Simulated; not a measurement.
# Sn: a test of stability by relaxation and further scans, part 2 of 3

This session takes Sn and sets out to break the symmetry and see whether a relaxation comes back and disturb the structure and relax it again.

DFT PBE, scalar-relativistic, plane waves, PAW. Earlier steps stand in the parts before.

## 8. Relaxing from there

File input.yaml:

```yaml
crystal:
  lattice:
    - [0.0, 3.3281477329, 3.3281477329]
    - [3.3281477329, 0.0, 3.3281477329]
    - [3.3281477329, 3.3281477329, 0.0]
  atoms:
    - { symbol: Sn, position: [0.4841367252, 0.5212356995, 0.4705178573] }
    - { symbol: Sn, position: [0.7658632748, 0.7287643005, 0.7794821427] }
basis:
  ecutwfc: 420
kpoints:
  mp_grid: { grid: [10, 10, 10] }
hamiltonian:
  xc: pbe
scf:
  occupations: { method: gaussian, width: 0.15 }
output:
  forces: true
  stress: true
  eigenvalues: true
relax:
  adjacent_minimum: "off"
  f_tol: 0.01
  max_steps: 80
  cell: { stress_tol: 0.1 }
```

Command:

```
$ dft run input.yaml --threads 1 --pin off --max-ram 2560MiB --backend cpu --events-out ev --progress --plain --runs-dir out
```

Standard output:

```text
Warning: RAYON_NUM_THREADS=1 ignored (pool sized by the plan → 1); use --threads N
Engine: dft, aarch64-unknown-linux-gnu
Pseudopotentials: kind: paw
Pseudopotential: Sn, paw, valence charge 14, recommended cutoff 420 eV (normal), Sn.paw
Functional definition: PBE
  parameter kappa = 0.804
  parameter beta = 0.06672455060314922
  exchange = pbe_x(kappa = kappa, mu = beta*pi^2/3)
  correlation = pbe_c(beta = beta)
Crystal: 2 atoms, lattice volume = 73.729 Å³
Basis set: ecut = 420 eV, 1459 PW (Γ), exchange–correlation on 64×64×64 points (8 copies of the dense FFT grid, shifted against one another)
Bands: 18, of which v1, the nominal top of the filled ones, is band 14 counted from 1 (13 counted from 0)
Symmetry: 2 space group operations
Space group: P-1 (ITA 2), of the structure as read, at distance tolerance 4.2e-5 Å
k-points: 504 of 1000
Non-local potential: Sn, projectors of the file, l = 0: 2, l = 1: 2, l = 2: 2, l = 3: 2
PAW form: soft (Blöchl's): semilocal exchange-correlation on the pseudo side does not see the compensation charge
PAW one-centre angular grid: Sn, 590 points (default); XC on 64 Gauss nodes
Initial density: superposition of atomic densities (neutral atoms: chi_scale 0, normalization atom), corrected by the library's trained network
Initial wavefunctions: pseudopotential atomic-orbital guess
Functional: x = pbe(κ = 0.804, μ = 0.2195149727645171), c = pbe(β = 0.06672455060314922)
SCF iter   1: F=—  HF=-12048.104737 eV  |F-HF|=—  |Δ(HF+E_count)|=         —  Δρ=9.53e-4  dr2=7.95e-4  ethr=1.77e-3  ⟨swp⟩=5.6  Hψ=46152  notcnv=0
preconditioner: auto → Kerker (q_TF=auto, 2.322 Å⁻¹)  [metal: Δε(μ)=0.018 eV  Ē_g=19.915 eV  σ=0.150 eV  W_gap=0.07  n_scr=14 (ndim 8)  ℏωp=22.9 eV  f_vac=0.108  D(μ)=0.27/eV (n_scr^D=0)]
SCF iter   2: F=—  HF=-12048.103587 eV  |F-HF|=—  |Δ(HF+E_count)|=   1.15e-3  Δρ=5.99e-4  dr2=5.57e-4  ethr=2.84e-6  ⟨swp⟩=2.0  Hψ=20088  notcnv=0
SCF iter   3: F=—  HF=-12048.103588 eV  |F-HF|=—  |Δ(HF+E_count)|=   1.27e-6  Δρ=3.18e-4  dr2=1.90e-4  ethr=1.99e-6  ⟨swp⟩=2.7  Hψ=16441  notcnv=0
SCF iter   4: F=—  HF=-12048.103634 eV  |F-HF|=—  |Δ(HF+E_count)|=   4.56e-5  Δρ=1.88e-4  dr2=2.69e-5  ethr=6.79e-7  ⟨swp⟩=3.0  Hψ=15620  notcnv=0
SCF iter   5: F=—  HF=-12048.103646 eV  |F-HF|=—  |Δ(HF+E_count)|=   1.24e-5  Δρ=7.67e-5  dr2=4.07e-6  ethr=9.62e-8  ⟨swp⟩=3.0  Hψ=16280  notcnv=0
SCF iter   6: F=-12048.103649 eV  HF=-12048.103649 eV  |F-HF|=1.93e-7  |Δ(HF+E_count)|=   3.03e-6  Δρ=1.07e-5  dr2=9.26e-8  ethr=3.57e-10  ⟨swp⟩=5.0  Hψ=52236  notcnv=0
SCF 1 converged in 6 iterations: F = -12048.103649 eV  dr2 = 9.26e-8
relax step   1: F+E_penalty+E_count = -12048.10364937 eV  Δ(F+E_penalty+E_count) = +0.000e0 eV  max|allowed force component| = 1.970e0 eV/Å  Δτ_max = 0.0000 Å  P = +1.354 GPa  Ω = 73.729 Å³  (6 SCF iters, dr2 threshold 1.00e-7 eV, accepted)
Crystal: 2 atoms, lattice volume = 73.433 Å³
Basis set: ecut = 420 eV, 1439 PW (Γ), exchange–correlation on 64×64×64 points (8 copies of the dense FFT grid, shifted against one another)
Initial density: handed on by an earlier stage of this run
Initial wavefunctions: those handed on with the density
iter 1 solved again at ethr=9.50e-5 eV; its pass at ethr=3.10e-3 eV (dr2=2.66e-2 eV) is discarded
SCF iter   1: F=—  HF=-12048.395302 eV  |F-HF|=—  |Δ(HF+E_count)|=         —  Δρ=8.92e-3  dr2=2.64e-2  ethr=9.50e-5  ⟨swp⟩=1.6  Hψ=60404  notcnv=0
preconditioner: auto → Kerker (q_TF=auto, 2.323 Å⁻¹)  [metal: Δε(μ)=0.047 eV  Ē_g=19.944 eV  σ=0.150 eV  W_gap=0.17  n_scr=14 (ndim 8)  ℏωp=22.9 eV  f_vac=0.105  D(μ)=0.23/eV (n_scr^D=0)]
SCF iter   2: F=—  HF=-12048.391897 eV  |F-HF|=—  |Δ(HF+E_count)|=   3.40e-3  Δρ=4.90e-3  dr2=1.06e-2  ethr=9.42e-5  ⟨swp⟩=1.0  Hψ=9072  notcnv=0
SCF iter   3: F=—  HF=-12048.391311 eV  |F-HF|=—  |Δ(HF+E_count)|=   5.86e-4  Δρ=8.70e-4  dr2=8.66e-4  ethr=3.78e-5  ⟨swp⟩=1.0  Hψ=9072  notcnv=0
SCF iter   4: F=—  HF=-12048.391507 eV  |F-HF|=—  |Δ(HF+E_count)|=   1.96e-4  Δρ=3.61e-4  dr2=1.58e-4  ethr=3.09e-6  ⟨swp⟩=2.5  Hψ=14735  notcnv=0
SCF iter   5: F=—  HF=-12048.391615 eV  |F-HF|=—  |Δ(HF+E_count)|=   1.08e-4  Δρ=1.09e-4  dr2=1.99e-5  ethr=5.65e-7  ⟨swp⟩=2.0  Hψ=11085  notcnv=0
SCF iter   6: F=—  HF=-12048.391634 eV  |F-HF|=—  |Δ(HF+E_count)|=   1.90e-5  Δρ=3.48e-5  dr2=1.47e-6  ethr=7.11e-8  ⟨swp⟩=2.0  Hψ=11099  notcnv=0
SCF iter   7: F=-12048.391636 eV  HF=-12048.391636 eV  |F-HF|=1.42e-7  |Δ(HF+E_count)|=   1.99e-6  Δρ=1.37e-5  dr2=1.82e-7  ethr=7.14e-10  ⟨swp⟩=4.9  Hψ=46499  notcnv=0
SCF 2 converged in 7 iterations: F = -12048.391636 eV  dr2 = 1.82e-7
relax step   2: F+E_penalty+E_count = -12048.39163620 eV  Δ(F+E_penalty+E_count) = -2.880e-1 eV  max|allowed force component| = 6.309e-1 eV/Å  Δτ_max = 0.1948 Å  P = +0.342 GPa  Ω = 73.433 Å³  energy of the carried Pulay correction = +4.624e-5 eV  (7 SCF iters, dr2 threshold 2.00e-7 eV, accepted)
Crystal: 2 atoms, lattice volume = 73.732 Å³
iter 1 solved again at ethr=5.67e-6 eV; its pass at ethr=3.10e-3 eV (dr2=1.59e-3 eV) is discarded
SCF iter   1: F=—  HF=-12048.424665 eV  |F-HF|=—  |Δ(HF+E_count)|=         —  Δρ=2.05e-3  dr2=1.54e-3  ethr=5.67e-6  ⟨swp⟩=2.0  Hψ=58669  notcnv=0
preconditioner: auto → Kerker (q_TF=auto, 2.322 Å⁻¹)  [metal: Δε(μ)=0.136 eV  Ē_g=19.890 eV  σ=0.150 eV  W_gap=0.45  n_scr=14 (ndim 8)  ℏωp=22.9 eV  f_vac=0.110  D(μ)=0.29/eV (n_scr^D=0)]
SCF iter   2: F=—  HF=-12048.424457 eV  |F-HF|=—  |Δ(HF+E_count)|=   2.08e-4  Δρ=1.13e-3  dr2=5.73e-4  ethr=5.51e-6  ⟨swp⟩=2.0  Hψ=14168  notcnv=0
SCF iter   3: F=—  HF=-12048.424452 eV  |F-HF|=—  |Δ(HF+E_count)|=   4.31e-6  Δρ=2.01e-4  dr2=3.64e-5  ethr=2.05e-6  ⟨swp⟩=1.0  Hψ=9132  notcnv=0
SCF iter   4: F=—  HF=-12048.424466 eV  |F-HF|=—  |Δ(HF+E_count)|=   1.33e-5  Δρ=6.06e-5  dr2=3.95e-6  ethr=1.30e-7  ⟨swp⟩=2.1  Hψ=10337  notcnv=0
SCF iter   5: F=—  HF=-12048.424470 eV  |F-HF|=—  |Δ(HF+E_count)|=   4.26e-6  Δρ=2.03e-5  dr2=6.31e-7  ethr=1.41e-8  ⟨swp⟩=3.0  Hψ=16170  notcnv=0
SCF iter   6: F=-12048.424470 eV  HF=-12048.424470 eV  |F-HF|=3.48e-8  |Δ(HF+E_count)|=   6.00e-7  Δρ=6.46e-6  dr2=5.34e-8  ethr=7.14e-10  ⟨swp⟩=6.7  Hψ=39220  notcnv=0
SCF 3 converged in 6 iterations: F = -12048.424470 eV  dr2 = 5.34e-8
relax step   3: F+E_penalty+E_count = -12048.42447048 eV  Δ(F+E_penalty+E_count) = -3.283e-2 eV  max|allowed force component| = 2.160e-3 eV/Å  Δτ_max = 0.0381 Å  P = +0.004 GPa  Ω = 73.732 Å³  energy of the carried Pulay correction = -5.436e-7 eV  (6 SCF iters, dr2 threshold 2.00e-7 eV, accepted)
Crystal: 2 atoms, lattice volume = 73.743 Å³
iter 1 solved again at ethr=3.86e-8 eV; its pass at ethr=3.10e-3 eV (dr2=1.08e-5 eV) is discarded
SCF iter   1: F=—  HF=-12048.424569 eV  |F-HF|=—  |Δ(HF+E_count)|=         —  Δρ=1.50e-4  dr2=1.65e-5  ethr=3.86e-8  ⟨swp⟩=3.0  Hψ=55634  notcnv=0
preconditioner: auto → none  [insulator: Δε(μ)=0.162 eV  Ē_g=19.888 eV  σ=0.150 eV  W_gap=0.52  n_scr=14 (ndim 8)  ℏωp=22.9 eV  f_vac=0.111  D(μ)=0.29/eV (n_scr^D=0)  ε∞_Penn≈2.3]
SCF iter   2: F=—  HF=-12048.424563 eV  |F-HF|=—  |Δ(HF+E_count)|=   5.69e-6  Δρ=7.24e-5  dr2=2.24e-6  ethr=3.86e-8  ⟨swp⟩=2.0  Hψ=11001  notcnv=0
SCF iter   3: F=—  HF=-12048.424563 eV  |F-HF|=—  |Δ(HF+E_count)|=   8.87e-8  Δρ=1.65e-5  dr2=2.20e-7  ethr=8.02e-9  ⟨swp⟩=2.0  Hψ=15563  notcnv=0
SCF iter   4: F=-12048.424563 eV  HF=-12048.424563 eV  |F-HF|=5.80e-9  |Δ(HF+E_count)|=   1.90e-8  Δρ=4.38e-6  dr2=9.54e-9  ethr=9.38e-11  ⟨swp⟩=6.2  Hψ=43937  notcnv=0
SCF 4 converged in 4 iterations: F = -12048.424563 eV  dr2 = 9.54e-9
relax step   4: F+E_penalty+E_count = -12048.42456272 eV  Δ(F+E_penalty+E_count) = -9.224e-5 eV  max|allowed force component| = 4.570e-4 eV/Å  Δτ_max = 0.0030 Å  P = -0.001 GPa  Ω = 73.743 Å³  energy of the carried Pulay correction = -2.163e-6 eV  (4 SCF iters, dr2 threshold 2.63e-8 eV, accepted)
Initial wavefunctions: pseudopotential atomic-orbital guess (no wavefunctions were taken with the density)
iter 1 solved again at ethr=3.30e-7 eV; its pass at ethr=3.10e-3 eV (dr2=9.24e-5 eV) is discarded
SCF iter   1: F=—  HF=-12048.424566 eV  |F-HF|=—  |Δ(HF+E_count)|=         —  Δρ=4.50e-6  dr2=1.00e-8  ethr=3.30e-7  ⟨swp⟩=2.7  Hψ=67331  notcnv=0
eigensolver tolerance schedule: the retry pair's looser diagonalisation over-reported the residual by 9208.18 of it (diagonalisation noise at 50.84 of the residual, at the tolerance the schedule requests for it); recorded, not acted on — ethr = c·dr2/N_el stays at c = 1.0e-1
preconditioner: auto → none  [insulator: Δε(μ)=0.159 eV  Ē_g=19.887 eV  σ=0.150 eV  W_gap=0.52  n_scr=14 (ndim 8)  ℏωp=22.9 eV  f_vac=0.111  D(μ)=0.29/eV (n_scr^D=0)  ε∞_Penn≈2.3]
SCF iter   2: F=—  HF=-12048.424564 eV  |F-HF|=—  |Δ(HF+E_count)|=   1.49e-6  Δρ=2.39e-6  dr2=2.65e-9  ethr=3.58e-11  ⟨swp⟩=4.0  Hψ=23562  notcnv=0
SCF iter   3: F=—  HF=-12048.424564 eV  |F-HF|=—  |Δ(HF+E_count)|=   1.91e-9  Δρ=8.16e-7  dr2=3.43e-10  ethr=9.47e-12  ⟨swp⟩=2.0  Hψ=16134  notcnv=0
SCF iter   4: F=-12048.424564 eV  HF=-12048.424564 eV  |F-HF|=1.09e-11  |Δ(HF+E_count)|=  1.31e-10  Δρ=2.01e-7  dr2=1.68e-11  ethr=1.00e-12  ⟨swp⟩=6.1  Hψ=41762  notcnv=0
SCF 5 converged in 4 iterations: F = -12048.424564 eV  dr2 = 1.68e-11
relax step   5: F+E_penalty+E_count = -12048.42456426 eV  Δ(F+E_penalty+E_count) = -1.545e-6 eV  max|allowed force component| = 4.569e-4 eV/Å  Δτ_max = 0.0000 Å  P = -0.003 GPa  Ω = 73.743 Å³  stress off target by 2.58e-2 GPa  SCF on the basis re-selected at this cell (its energy is not comparable with the rows above)  (4 SCF iters)
basis re-selected at this cell: Δ(F+E_penalty+E_count) = -1.545e-6 eV, ΔP = -0.002 GPa vs the last step (what re-selecting the basis moved, of the pressure what is left beyond the Pulay correction that the steps carried, after the strain that the cell walked since its last selection, with what the two solves' SCF thresholds leave and, on support functions, any second-order correction that the steps lacked; it is no measure of the basis error at this ecutwfc). This SCF's stress stands 2.58e-2 GPa from its target on what of the cell is left free (relax.cell.stress_tol is 1.00e-1 GPa) and its largest allowed force component is 4.57e-4 eV/Å (relax.f_tol is 1.00e-2 eV/Å): within both
SCF converged after 4 iterations
Free energy (F): -12048.424564 eV
Harris-Foulkes:  -12048.424564 eV  (|F-HF|=1.09e-11)
Internal energy: -12048.421260 eV  (E = F + TS)
E sigma→0 (E₀):  -12048.422912 eV
Entropy (-TS):   -0.003304 eV (-1.652 meV/atom)
Fermi energy:    6.860298 eV
--- Per-component energies (eV) ---
  E_band       = -270.388196
  E_kinetic    = 372.984002
  E_local      = -2395.038348  (includes V_loc(G=0)·N_el)
  E_nonlocal   = -64.179418
  E_hartree    = 1360.406419
  E_xc         = -763.490733
  E_vxc        = -190.158371  (∫ρ·V_xc dr)
  E_paw        = -8275.194475  (= ΣΔE_a)
  E_vpaw       = -714.809022  (= ΣTr[D̂ρ^β])
  E_aug_tail   = -0.000001  (compensation charges beyond the density's cutoff)
  E_ewald      = -2283.908706
  E_smearing   = -0.003304  (= −TS)
  E_closure    = 0.000000  (closes the sum)
  Σ components = -12048.424564   (vs F -12048.424564, Δ=0.00e0)
--- Forces (eV/Å), atoms counted from 1 ---
  atom   1  Sn     0.00045693    -0.00008443    -0.00018798
  atom   2  Sn    -0.00045693     0.00008443     0.00018798
  max |Σ_I F_I| component: 0.00e0 eV/Å
--- Stress (GPa, compression-positive) ---
       -0.002363      -0.003092       0.022527
       -0.003092      -0.002944       0.003467
        0.022527       0.003467      -0.002341
  P = ⅓ Tr σ = -0.0025 GPa (-0.025 kbar)
--- Band table (eV; the first three rows and the last of 504) ---
  k-point 0: bands = ["-14.6548", "-14.6544", "-14.6540", "-14.6048", "-14.6048", "-14.3528", "-14.3523", "-14.3519", "-14.3510", "-14.3509", "-3.2194", "5.7446", "6.9787", "6.9831", "6.9867", "9.0415", "9.0443", "9.0467"]
  k-point 1: bands = ["-14.6608", "-14.6604", "-14.6520", "-14.5965", "-14.5965", "-14.3690", "-14.3688", "-14.3552", "-14.3358", "-14.3355", "-3.1301", "4.8886", "6.8105", "6.8143", "7.2830", "9.2697", "9.2726", "9.3975"]
  k-point 2: bands = ["-14.6710", "-14.6707", "-14.6465", "-14.5807", "-14.5807", "-14.3850", "-14.3849", "-14.3618", "-14.3231", "-14.3229", "-2.8684", "3.5580", "6.4719", "6.4752", "7.2211", "9.7033", "9.7057", "10.4515"]
  k-point 503: bands = ["-14.6840", "-14.6838", "-14.6312", "-14.5557", "-14.5554", "-14.4059", "-14.4057", "-14.3801", "-14.3088", "-14.3085", "-1.7436", "0.8665", "5.8872", "5.8902", "6.7485", "10.0909", "10.0915", "12.5832"]
--- Relaxed structure (4 steps of the walk, 4 accepted, 1 SCFs on fresh bases) ---
  F+E_penalty+E_count = -12048.42456426 eV   max|allowed force component| = 4.569e-4 eV/Å   (the final SCF, on the basis selected at the relaxed cell)
  cell:  # Å, volume = 73.7428 Å³
    - [-0.0013847226803975817, 3.3280613598863313, 3.3279877496244064]
    - [3.3266848236054125, -7.916144933779463e-5, 3.3266821883933466]
    - [3.328599036187414, 3.328670011237273, -0.001993374031339446]
  atoms:
    - { symbol: Sn, position: [0.4999527933079021, 0.5000801562474322, 0.4998718681338805] }
    - { symbol: Sn, position: [0.750047206692098, 0.7499198437525673, 0.7501281318661193] }
```

Run time: 3.2 min. Hardware: 1 thread of Arm Neoverse V2, shared host; peak memory 0.79 GiB.

Step by step:

```csv
step,energy from step 1 (eV/cell),largest force component (eV/Å),pressure (GPa),volume (Å³)
1,0.0000,1.9701,1.35,73.73
2,-0.2880,0.6309,0.34,73.43
3,-0.3208,0.0022,0.00,73.73
4,-0.3209,0.0005,0.00,73.74
5,-0.3209,0.0005,0.00,73.74
```

Step 1 is the start. Step 5 repeats the geometry before it on a plane-wave basis chosen anew for that cell, so its energy need not be comparable with the rows above.

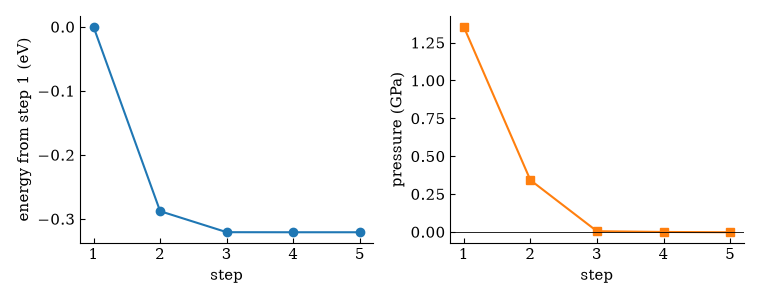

Energy and pressure along the relaxation.

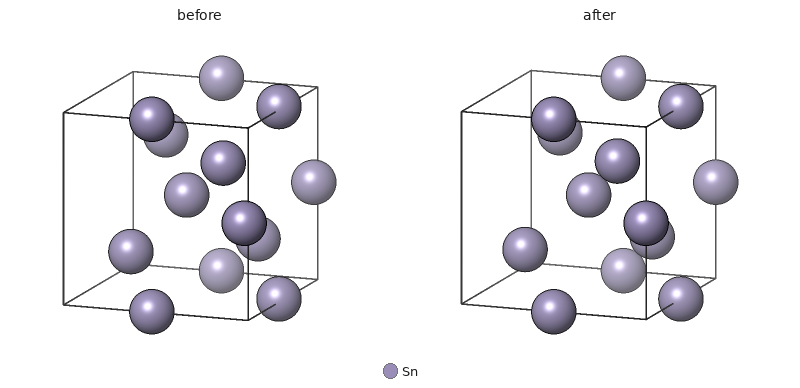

Before and after, at one scale.

|  | before | after | change |
| --- | --- | --- | --- |
| a (Å) | 4.707 | 4.707 | 0.0 % |
| b (Å) | 4.707 | 4.705 | 0.0 % |
| c (Å) | 4.707 | 4.707 | 0.0 % |
| α (°) | 60.00 | 60.02 | 0.0 % |
| β (°) | 60.00 | 60.03 | +0.1 % |
| γ (°) | 60.00 | 60.01 | 0.0 % |
| volume (Å³/atom) | 36.86 | 36.87 | 0.0 % |
| shortest distance (Å) | 2.664 | 2.882 | +8.2 % |
| space group (0.01 Å) | P-1 | Fd-3m | changed |

## 9. The disturbance

All atoms moved at random, sigma 0.15 Å a component, cell strained at random, sigma 0.1. Displacements in the unstrained cell, with the mean shift removed:

| atom | ux (Å) | uy (Å) | uz (Å) |
| --- | --- | --- | --- |
| Sn1 | 0.027 | -0.056 | -0.027 |
| Sn2 | -0.027 | 0.056 | 0.027 |

Strain (xx, yy, zz, yz, xz, xy; engineering shear): (-0.0043, 0.0593, -0.0721, 0.0976, -0.0218, -0.0599).

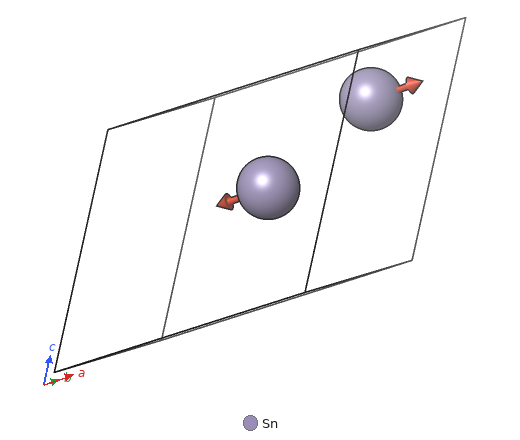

The displacements as arrows, enlarged. Each atom of the cell is drawn once.

## 10. The disturbed cell, one point

File input.yaml:

```yaml
crystal:
  lattice:
    - [-0.136069543, 3.6879061621, 3.2506763293]
    - [3.2773463642, 0.0626962935, 3.0519104929]
    - [3.2139517972, 3.4257457587, 0.1260908605]
  atoms:
    - { symbol: Sn, position: [0.4834765857, 0.5083814468, 0.499611721] }
    - { symbol: Sn, position: [0.7665234143, 0.7416185532, 0.750388279] }
basis:
  ecutwfc: 420
kpoints:
  mp_grid: { grid: [10, 10, 10] }
hamiltonian:
  xc: pbe
scf:
  occupations: { method: gaussian, width: 0.15 }
output:
  forces: true
  stress: true
  eigenvalues: true
```

Command:

```
$ dft run input.yaml --threads 1 --pin off --max-ram 2560MiB --backend cpu --events-out ev --progress --plain --runs-dir out
```

Standard output, cut to the lines that bear on the results:

```text
Warning: RAYON_NUM_THREADS=1 ignored (pool sized by the plan → 1); use --threads N
[...]
[... 3 set-up lines as earlier in the session ...]
[...]
Crystal: 2 atoms, lattice volume = 71.913 Å³
Basis set: ecut = 420 eV, 1413 PW (Γ), exchange–correlation on 72×60×64 points (8 copies of the dense FFT grid, shifted against one another)
[...]
  atom   2  Sn    -0.42088348    -0.75380769     0.20218800
[...]
--- Stress (GPa, compression-positive) ---
        1.571893       2.005954      -1.333486
        2.005954      -0.709342      -3.545260
       -1.333485      -3.545260       2.753884
  P = ⅓ Tr σ = 1.2055 GPa (12.055 kbar)
--- Band table (eV; the first three rows and the last of 504) ---
  k-point 0: bands = ["-14.4893", "-14.3775", "-14.3562", "-14.3432", "-14.3386", "-14.1528", "-14.0975", "-14.0936", "-14.0656", "-14.0089", "-3.0610", "5.9137", "6.6996", "7.1886", "8.0003", "8.9331", "9.4925", "10.0953"]
[...]
```

Run time: 34 s. Hardware: 1 thread of Arm Neoverse V2, shared host; peak memory 0.72 GiB.

(Part 2 of 3 ends here.)
